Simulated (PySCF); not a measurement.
**Br2 (bromine) at 4 levels**

Aim: a comparison of 4 runs (BHLYP/aug-cc-pVTZ, PBE0/aug-cc-pVTZ, TPSS/aug-cc-pVTZ, wB97M-V/aug-cc-pVTZ) of Br2 (bromine). The job is set up through a Python script.

The calculation is run with PySCF 2.14.0.

1 further run of the same task is left out (set aside as unsound or not needed).

**What is known from experiment.**

Measured properties of the free Br₂ molecule

All values concern gaseous Br₂, and all except those from [15] are compiled in reference works. The equilibrium bond length of the ground state, from molecular spectroscopy, is 228.10 pm [2]. The rotational constants are Bₑ = 0.082107 cm⁻¹ and B₀ = 0.081948 cm⁻¹ [6]. For ⁷⁹Br₂ the harmonic wavenumber ωₑ is 325.321 cm⁻¹ from molecular spectroscopy [2] and 325.26 ± 0.1 cm⁻¹ from resonance Raman scattering of the gas [7]. Another compiled harmonic value is 323.2 cm⁻¹ [8]. The isotopologue matters at this level, since ωₑ of ⁷⁹Br⁸¹Br lies about 2 cm⁻¹ below that of ⁷⁹Br₂.

The spectroscopic dissociation energy D₀ is 1.9707 eV [2]. Spin-orbit coupling stabilises the separated atoms more than the molecule and lowers this energy by roughly 0.3 eV, which is decisive for a calculation that omits it; zero-point motion takes off a further 0.02 eV. At 298 K the bond dissociation energy is given as 46.1 kcal/mol [1] and 193 kJ/mol [3], which agree after conversion.

The formation enthalpy of the gas is 30.91 kJ/mol at 298 K, relative to liquid bromine [4], and 10.922 ± 0.03 kcal/mol at 0 K [5], where the stable element is solid. Both therefore include the cohesion of a condensed phase.

The first ionisation potential is 10.52 eV [12], and the average dipole polarizability is 7.02 × 10⁻²⁴ cm³ [11].

Two Rydberg states were reached from the ground state by (2+1) REMPI in a supersonic jet in helium, at a rotational temperature of about 25 K. The v = 1 level of [²Π₁/₂]c 5d; 0g⁺ was excited at a two-photon energy of about 81405 cm⁻¹ [15]. For the v = 2 level of [²Π₃/₂]c 6d; 0g⁺ the one-photon energy was 40666.5 cm⁻¹ [15], and the transition takes two such photons. These are energies of single vibronic levels, not vertical excitation energies.

Two other bond lengths are 2.284 Å [10] and an average length of 2.286 Å [9]; the equilibrium length above is the one to compare with a calculated energy minimum.

The electron affinity is less certain. It is given as 2.6 eV [14] and 2.53 eV [13], the latter an older value that later measurements place slightly lower.

An absorption maximum of 483 nm is given for ⁷⁹Br₂ [7]. It belongs to the ³Π(0u⁺) component and is not the maximum of the visible band as a whole, which lies near 415 nm.

Sources

[1] a printed reference work, on bond dissociation energies of gaseous molecules
[2] a printed reference work, on vibration-rotation spectra and constants of diatomic molecules
[3] a printed reference work, on chemical bond energies of small molecules
[4] a printed reference work, on standard thermodynamic data and third law
[5] a printed reference work, on enthalpies of formation of small gas molecules
[6] a printed reference work, on rotational constants and moments of inertia of molecules
[7] a printed reference work, on resonance Raman spectroscopy of diatomic species
[8] a printed reference work, on vibrational spectra and constants of diatomic molecules
[9] a printed reference work, on bond lengths and bond energies of small molecules
[10] a printed reference work, on preparation and properties of halogen fluorides
[11] a printed reference work, on average electric dipole polarizabilities of molecules
[12] a printed reference work, on ionic radii, ionisation potentials and electron affinities
[13] a printed reference work, on electron affinities and ionization energies of molecules
[14] a printed reference work, on molecular dipole moments, polarizabilities and electron affinities
[15] "Predissociation Dynamics of Br2 in the [2Π1/2]c5d; 0g+ and [2Π3/2]c6d; 0g+ Rydberg States by Velocity Map Imaging Study" (2022, doi:10.1021/acsomega.2c02921)

This is context; the session makes no direct comparison.

### 1 The molecule

Br2 has 2 atoms, charge 0, and is taken as a singlet. SMILES: `BrBr`. Geometry: relaxed at PBE0-D4/def2-TZVP.

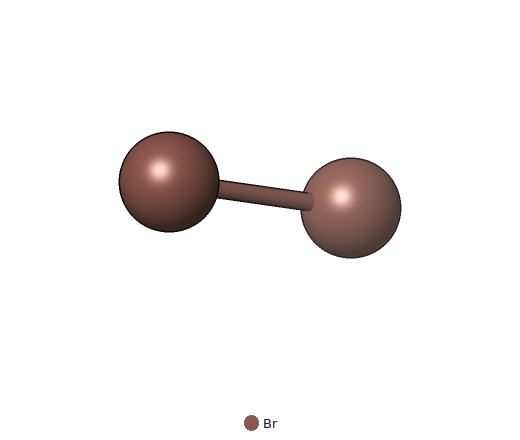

Viewed from a chosen angle; bromine brown.

### 2 A single-point energy at BHLYP/aug-cc-pVTZ (run 1)

File input.xyz:

```xyz
2

Br     0.972980    -0.325390     0.498520
Br    -0.972980     0.325390    -0.498520
```

File input.py:

```python
# BrBr
from pyscf import gto, dft

mol = gto.M(
    atom='input.xyz',
    max_memory=1860,
    verbose=3,
    basis='aug-cc-pvtz',
)

ks = dft.RKS(mol, xc='bhandhlyp')
ks.grids.level = 5
ks.conv_tol = 1e-10
ks.kernel()
if not ks.converged:
    ks = ks.newton().run(ks.mo_coeff, ks.mo_occ)

e_final = ks.e_tot
print('E(%s) = %.9f' % ('BHLYP', e_final))
```

Started as:

```
$ OMP_NUM_THREADS=1 python input.py
```

Standard output:

```text
converged SCF energy = -5148.37758042591
E(BHLYP) = -5148.377580426
```

Wall time 15 s (1 thread of Arm Neoverse V1, shared host); peak memory 0.62 GiB.

### 3 A single-point energy at PBE0/aug-cc-pVTZ (run 2)

File job.py:

```python
from pyscf import gto, dft

molecule = gto.M(
    atom='''
Br     0.972980    -0.325390     0.498520
Br    -0.972980     0.325390    -0.498520
''',
    verbose=3,
    max_memory=1860,
    basis='aug-cc-pvtz',
    charge=0,
)

ks = dft.RKS(molecule, xc='pbe0')
ks.conv_tol = 1e-10
ks.grids.level = 5
ks.kernel()
if not ks.converged:
    ks = ks.newton().run(ks.mo_coeff, ks.mo_occ)

e_tot = ks.e_tot
print(f'total energy: {e_tot:.8f} hartree')
```

Started as:

```
$ OMP_NUM_THREADS=1 python job.py
```

Standard output:

```text
converged SCF energy = -5147.80075387414
total energy: -5147.80075387 hartree
```

Wall time 15 s (1 thread of Arm Neoverse V1, shared host); peak memory 0.62 GiB.

### 4 A single-point energy at TPSS/aug-cc-pVTZ (run 3)

File job.py:

```python
from pyscf import gto, dft

molecule = gto.M(
    atom=[
    ('Br', (0.972980, -0.325390, 0.498520)),
    ('Br', (-0.972980, 0.325390, -0.498520)),
],
    max_memory=1860,
    spin=0,
    verbose=3,
    basis='aug-cc-pvtz',
)

mf = dft.RKS(molecule, xc='tpss')
mf.conv_tol = 1e-10
mf.grids.level = 5
mf.kernel()
if not mf.converged:
    mf = mf.newton().run(mf.mo_coeff, mf.mo_occ)

energy = mf.e_tot
print('Final energy', energy)
```

Started as:

```
$ OMP_NUM_THREADS=1 python job.py
```

Standard output:

```text
converged SCF energy = -5148.21462670321
Final energy -5148.214626703208
```

Wall time 24 s (1 thread of Arm Neoverse V1, shared host); peak memory 0.66 GiB.

### 5 A single-point energy at wB97M-V/aug-cc-pVTZ (run 4)

File run.py:

```python
from pyscf import gto, dft

mol = gto.M(
    atom=[
    ('Br', (0.972980, -0.325390, 0.498520)),
    ('Br', (-0.972980, 0.325390, -0.498520)),
],
    spin=0,
    verbose=3,
    max_memory=1860,
    basis='aug-cc-pvtz',
)

mf = dft.RKS(mol, xc='wb97m-v')
mf.grids.level = 5
mf.conv_tol = 1e-10
mf.nlcgrids.level = 1
mf.kernel()
if not mf.converged:
    mf = mf.newton().run(mf.mo_coeff, mf.mo_occ)

e_tot = mf.e_tot
print(f'total energy: {e_tot:.8f} hartree')
```

Started as:

```
$ OMP_NUM_THREADS=1 python run.py
```

Standard output:

```text
converged SCF energy = -5148.10829097916
total energy: -5148.10829098 hartree
```

It took 70 s on 1 thread of Arm Neoverse V1, shared host; peak memory 0.66 GiB.

### 6 Overview of the runs

| run | level | nlc grid | energy (Eh) | dipole moment (D) | HOMO energy (eV) | LUMO energy (eV) | wall time |
| --- | --- | --- | --- | --- | --- | --- | --- |
| 1 | BHLYP/aug-cc-pVTZ | – | -5148.377580 | 0.00 | -9.25 | -2.57 | 15 s |
| 2 | PBE0/aug-cc-pVTZ | – | -5147.800754 | 0.00 | -8.13 | -3.56 | 15 s |
| 3 | TPSS/aug-cc-pVTZ | – | -5148.214627 | 0.00 | -6.97 | -4.41 | 24 s |
| 4 | wB97M-V/aug-cc-pVTZ | 1 | -5148.108291 | 0.00 | -10.33 | -1.49 | 70 s |

### 7 Summary of results

| quantity | value |
| --- | --- |
| run 4: total energy | -5148.10829 Eh |
| run 4: dipole moment | 0.00 D |
| run 4: HOMO energy | -10.33 eV |
| run 4: LUMO energy | -1.49 eV |
| run 4: HOMO–LUMO gap | 8.84 eV |

The HOMO–LUMO gap runs from 2.56 eV (TPSS/aug-cc-pVTZ) to 8.84 eV (wB97M-V/aug-cc-pVTZ). Totals of different functionals can't be ranked against each other. All runs together took 2.1 min, the longest 70 s.
